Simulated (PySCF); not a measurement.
# GeF2 (SMILES [F][Ge][F]) at M06-2X/STO-3G

What is the vertical ionisation energy of GeF2 at M06-2X/STO-3G? The job is set up through a Python script.

Program for the calculation: PySCF 2.14.0.

6 further runs of the same task are left out: 6 set aside as unsound or not needed.

**What is known from experiment.**

Gas-phase and matrix data for the germanium difluoride molecule, GeF₂

All values here are compiled in reference works and describe the single GeF₂ molecule, not the solid difluoride. The structure is the best established part. Microwave spectroscopy of the gas gives an equilibrium Ge–F bond length of 1.7321 Å [3] and an equilibrium F–Ge–F angle of 97.17° [3] or 97.15° [4]. Being equilibrium parameters, they can be set directly beside a computed energy minimum. The electric dipole moment of the gas-phase molecule is 2.61 D [2].

The electronic origin T₀₀ of the lowest-lying ³B₁ state, measured from the ¹A₁ ground state by electronic spectroscopy of the gas, is 30582.7 cm⁻¹ [5]. It connects the vibrational ground levels of the two states and is neither a vertical excitation energy nor a difference between potential minima.

For the molecule held in a matrix, two sets of stretching wavenumbers are compiled. One places the symmetric stretch ν₁ at 692 cm⁻¹ and the antisymmetric stretch ν₃ at 663 cm⁻¹ [6]; the other has 685 and 655 cm⁻¹ [7]. The sets differ by 7 to 8 cm⁻¹, but in both the symmetric stretch is the higher of the two. The bend ν₂ is given as 263 cm⁻¹ [7], a value that may come from gas-phase work rather than from a matrix. Anharmonicity lowers the observed stretching fundamentals by roughly 1% relative to computed harmonic wavenumbers.

The enthalpy of formation of the gas from the elements at 298 K is −574 ± 20 kJ/mol [1]. An uncertainty of that size, about 0.2 eV per molecule, allows only a coarse check on computed energies.

Sources

[1] a printed reference work, on enthalpies of formation of free radicals
[2] a printed reference work, on electric dipole moments of small molecules
[3] a printed reference work, on gas-phase molecular structures, bond lengths and angles
[4] a printed reference work, on gas-phase structures of small inorganic molecules
[5] a printed reference work, on spectroscopy of triatomic heavy carbene analogs
[6] a printed reference work, on vibrational frequencies of triatomic metal halide molecules
[7] a printed reference work, on vibrational frequencies of triatomic metal halides

The runs below aren't set against these values.

### Step 1. The system as given

GeF2 has 3 atoms, charge 0, and is taken as a singlet. As SMILES, `[F][Ge][F]`. Geometry: a GFN2-xTB relaxation, a rough one for these elements and not checked as a minimum.

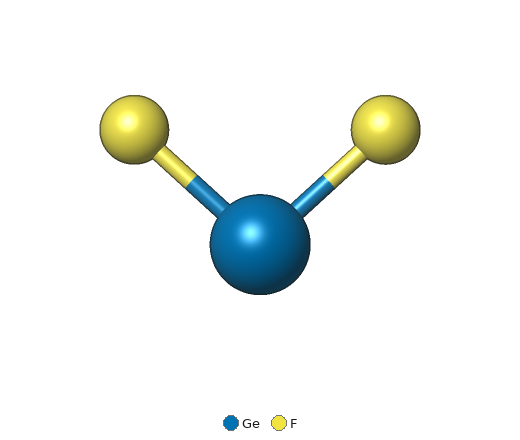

Viewed from a chosen angle; germanium blue, fluorine yellow.

### Step 2. The energy at M06-2X/STO-3G

Input file input.py:

```python
# GeF2
from pyscf import gto, dft

mol = gto.M(
    atom='''
Ge     0.008504    -0.014967    -1.535100
F      2.495969    -0.035432     0.784501
F     -2.504492     0.050399     0.750599
''',
    max_memory=1860,
    basis='sto-3g',
    unit='bohr',
    charge=0,
    verbose=3,
)

myscf = dft.RKS(mol, xc='m06-2x')
myscf.conv_tol = 1e-10
myscf.grids.level = 5
myscf.kernel()
if not myscf.converged:
    myscf = myscf.newton().run(myscf.mo_coeff, myscf.mo_occ)

e_final = myscf.e_tot
print('E(%s) = %.9f' % ('M06-2X', e_final))
```

On the command line:

```bash
$ OMP_NUM_THREADS=1 python input.py
```

Log:

```text
converged SCF energy = -2249.78987089915
E(M06-2X) = -2249.789870899
```

Run time: 2.1 s. Hardware: 1 thread of AMD EPYC 9R45 (Zen 5), shared host; peak memory 0.24 GiB.

### Step 3. The doublet cation

Input file run.py:

```python
from pyscf import gto, dft

mol = gto.M(
    atom='Ge 0.004500 -0.007920 -0.812340; F 1.320810 -0.018750 0.415140; F -1.325320 0.026670 0.397200',
    charge=1,
    verbose=4,
    spin=1,
    basis='sto-3g',
    max_memory=1860,
)

mf = dft.UKS(mol)
mf.xc = 'm06-2x'
mf.conv_tol = 1e-10
mf.grids.level = 5
mf.kernel()
if not mf.converged:
    mf = mf.newton().run(mf.mo_coeff, mf.mo_occ)

energy = mf.e_tot
print('E = %.10f Eh' % energy)
```

On the command line:

```bash
$ OMP_NUM_THREADS=1 python run.py
```

Log:

```text
PySCF version 2.14.0

[INPUT] num. atoms = 3
[INPUT] num. electrons = 49
[INPUT] charge = 1
[INPUT] spin (= nelec alpha-beta = 2S) = 1
[INPUT] symmetry False subgroup None
[INPUT] Mole.unit = angstrom
[INPUT] Symbol           X                Y                Z      unit          X                Y                Z       unit  Magmom
[INPUT]  1 Ge     0.004500000000  -0.007920000000  -0.812340000000 AA    0.008503767561  -0.014966630907  -1.535100120029 Bohr   0.0
[INPUT]  2 F      1.320810000000  -0.018750000000   0.415140000000 AA    2.495969162587  -0.035432364836   0.784500903352 Bohr   0.0
[INPUT]  3 F     -1.325320000000   0.026670000000   0.397200000000 AA   -2.504491827409   0.050398995742   0.750599216677 Bohr   0.0

nuclear repulsion = 185.635829658729
number of shells = 14
number of NR pGTOs = 84
number of NR cGTOs = 28
basis = sto-3g
ecp = {}

******** <class 'pyscf.dft.uks.UKS'> ********
method = UKS
initial guess = minao
damping factor = 0
level_shift factor = 0
DIIS = <class 'pyscf.scf.diis.CDIIS'>
diis_start_cycle = 1
diis_space = 8
diis_damp = 0
SCF conv_tol = 1e-10
SCF conv_tol_grad = None
SCF max_cycles = 50
direct_scf = True
direct_scf_tol = 1e-13
number electrons alpha = 25  beta = 24
XC library pyscf.dft.libxc version 7.0.0
    S. Lehtola, C. Steigemann, M. J.T. Oliveira, and M. A.L. Marques.,  SoftwareX 7, 1–5 (2018)
XC functionals = m06-2x
    Y. Zhao and D. G. Truhlar.,  Theor. Chem. Acc. 120, 215 (2008)
    Y. Zhao and D. G. Truhlar.,  Theor. Chem. Acc. 120, 215 (2008)
radial grids:
    Treutler-Ahlrichs [JCP 102, 346 (1995); DOI:10.1063/1.469408] (M4) radial grids

becke partition: Becke, JCP 88, 2547 (1988); DOI:10.1063/1.454033
pruning grids: <function nwchem_prune>
grids dens level: 5
symmetrized grids: False
atomic radii adjust function: <function treutler_atomic_radii_adjust>
small_rho_cutoff = 0
Set gradient conv threshold to 1e-05
tot grids = 132496
init E= -2247.08980492534
[... the frontier-level lines of each cycle are left out ...]

cycle= 1 E= -2249.41541302772  delta_E= -2.33  |g|= 0.312  |ddm|= 1.59
cycle= 2 E= -2249.30361123417  delta_E= 0.112  |g|= 0.535  |ddm|= 1.18
cycle= 3 E= -2249.50984951275  delta_E= -0.206  |g|= 0.0194  |ddm|= 0.688
cycle= 4 E= -2249.51096469756  delta_E= -0.00112  |g|= 0.00942  |ddm|= 0.0736
cycle= 5 E= -2249.51136860389  delta_E= -0.000404  |g|= 0.00569  |ddm|= 0.0571
cycle= 6 E= -2249.51144165588  delta_E= -7.31e-05  |g|= 0.00438  |ddm|= 0.0177
cycle= 7 E= -2249.51154313141  delta_E= -0.000101  |g|= 0.00153  |ddm|= 0.0364
cycle= 8 E= -2249.51155944084  delta_E= -1.63e-05  |g|= 0.000514  |ddm|= 0.0174
cycle= 9 E= -2249.51156082973  delta_E= -1.39e-06  |g|= 0.000102  |ddm|= 0.0049
cycle= 10 E= -2249.51156087886  delta_E= -4.91e-08  |g|= 4.37e-05  |ddm|= 0.000933
cycle= 11 E= -2249.51156088238  delta_E= -3.52e-09  |g|= 8.39e-06  |ddm|= 0.000158
cycle= 12 E= -2249.51156088268  delta_E= -3.03e-10  |g|= 4.04e-06  |ddm|= 6.06e-05
cycle= 13 E= -2249.5115608828  delta_E= -1.11e-10  |g|= 2.54e-06  |ddm|= 3.43e-05
cycle= 14 E= -2249.51156088286  delta_E= -6.46e-11  |g|= 1.1e-06  |ddm|= 3.6e-05
Extra cycle  E= -2249.51156088287  delta_E= -7.28e-12  |g|= 8.42e-07  |ddm|= 4.79e-06
converged SCF energy = -2249.51156088287  <S^2> = 0.76765477  2S+1 = 2.0175775
E = -2249.5115608829 Eh
```

Wall time 4.8 s (1 thread of AMD EPYC 9R45 (Zen 5), shared host); peak memory 0.25 GiB.

### Step 4. Outcome

Level: M06-2X/STO-3G.

| quantity | value |
| --- | --- |
| singlet GeF2: total energy | -2249.78987 Eh |
| singlet GeF2: dipole moment | 0.49 D |
| singlet GeF2: HOMO energy | -5.34 eV |
| singlet GeF2: LUMO energy | 2.22 eV |
| singlet GeF2: HOMO–LUMO gap | 7.55 eV |
| doublet cation: total energy | -2249.51156 Eh |
| doublet cation: HOMO energy (highest over α and β) | -15.61 eV |
| doublet cation: LUMO energy (lowest over α and β) | -9.79 eV |
| doublet cation: ⟨S²⟩ | 0.768 |
| vertical ionisation energy (to the doublet cation) | 7.573 eV |

In words: The vertical ionisation energy comes to 7.57 eV (175 kcal/mol). The negative HOMO energy of the first species, 5.34 eV, lies 2.24 eV below that difference. In a minimal basis such a difference can be off by several eV, whatever the method.
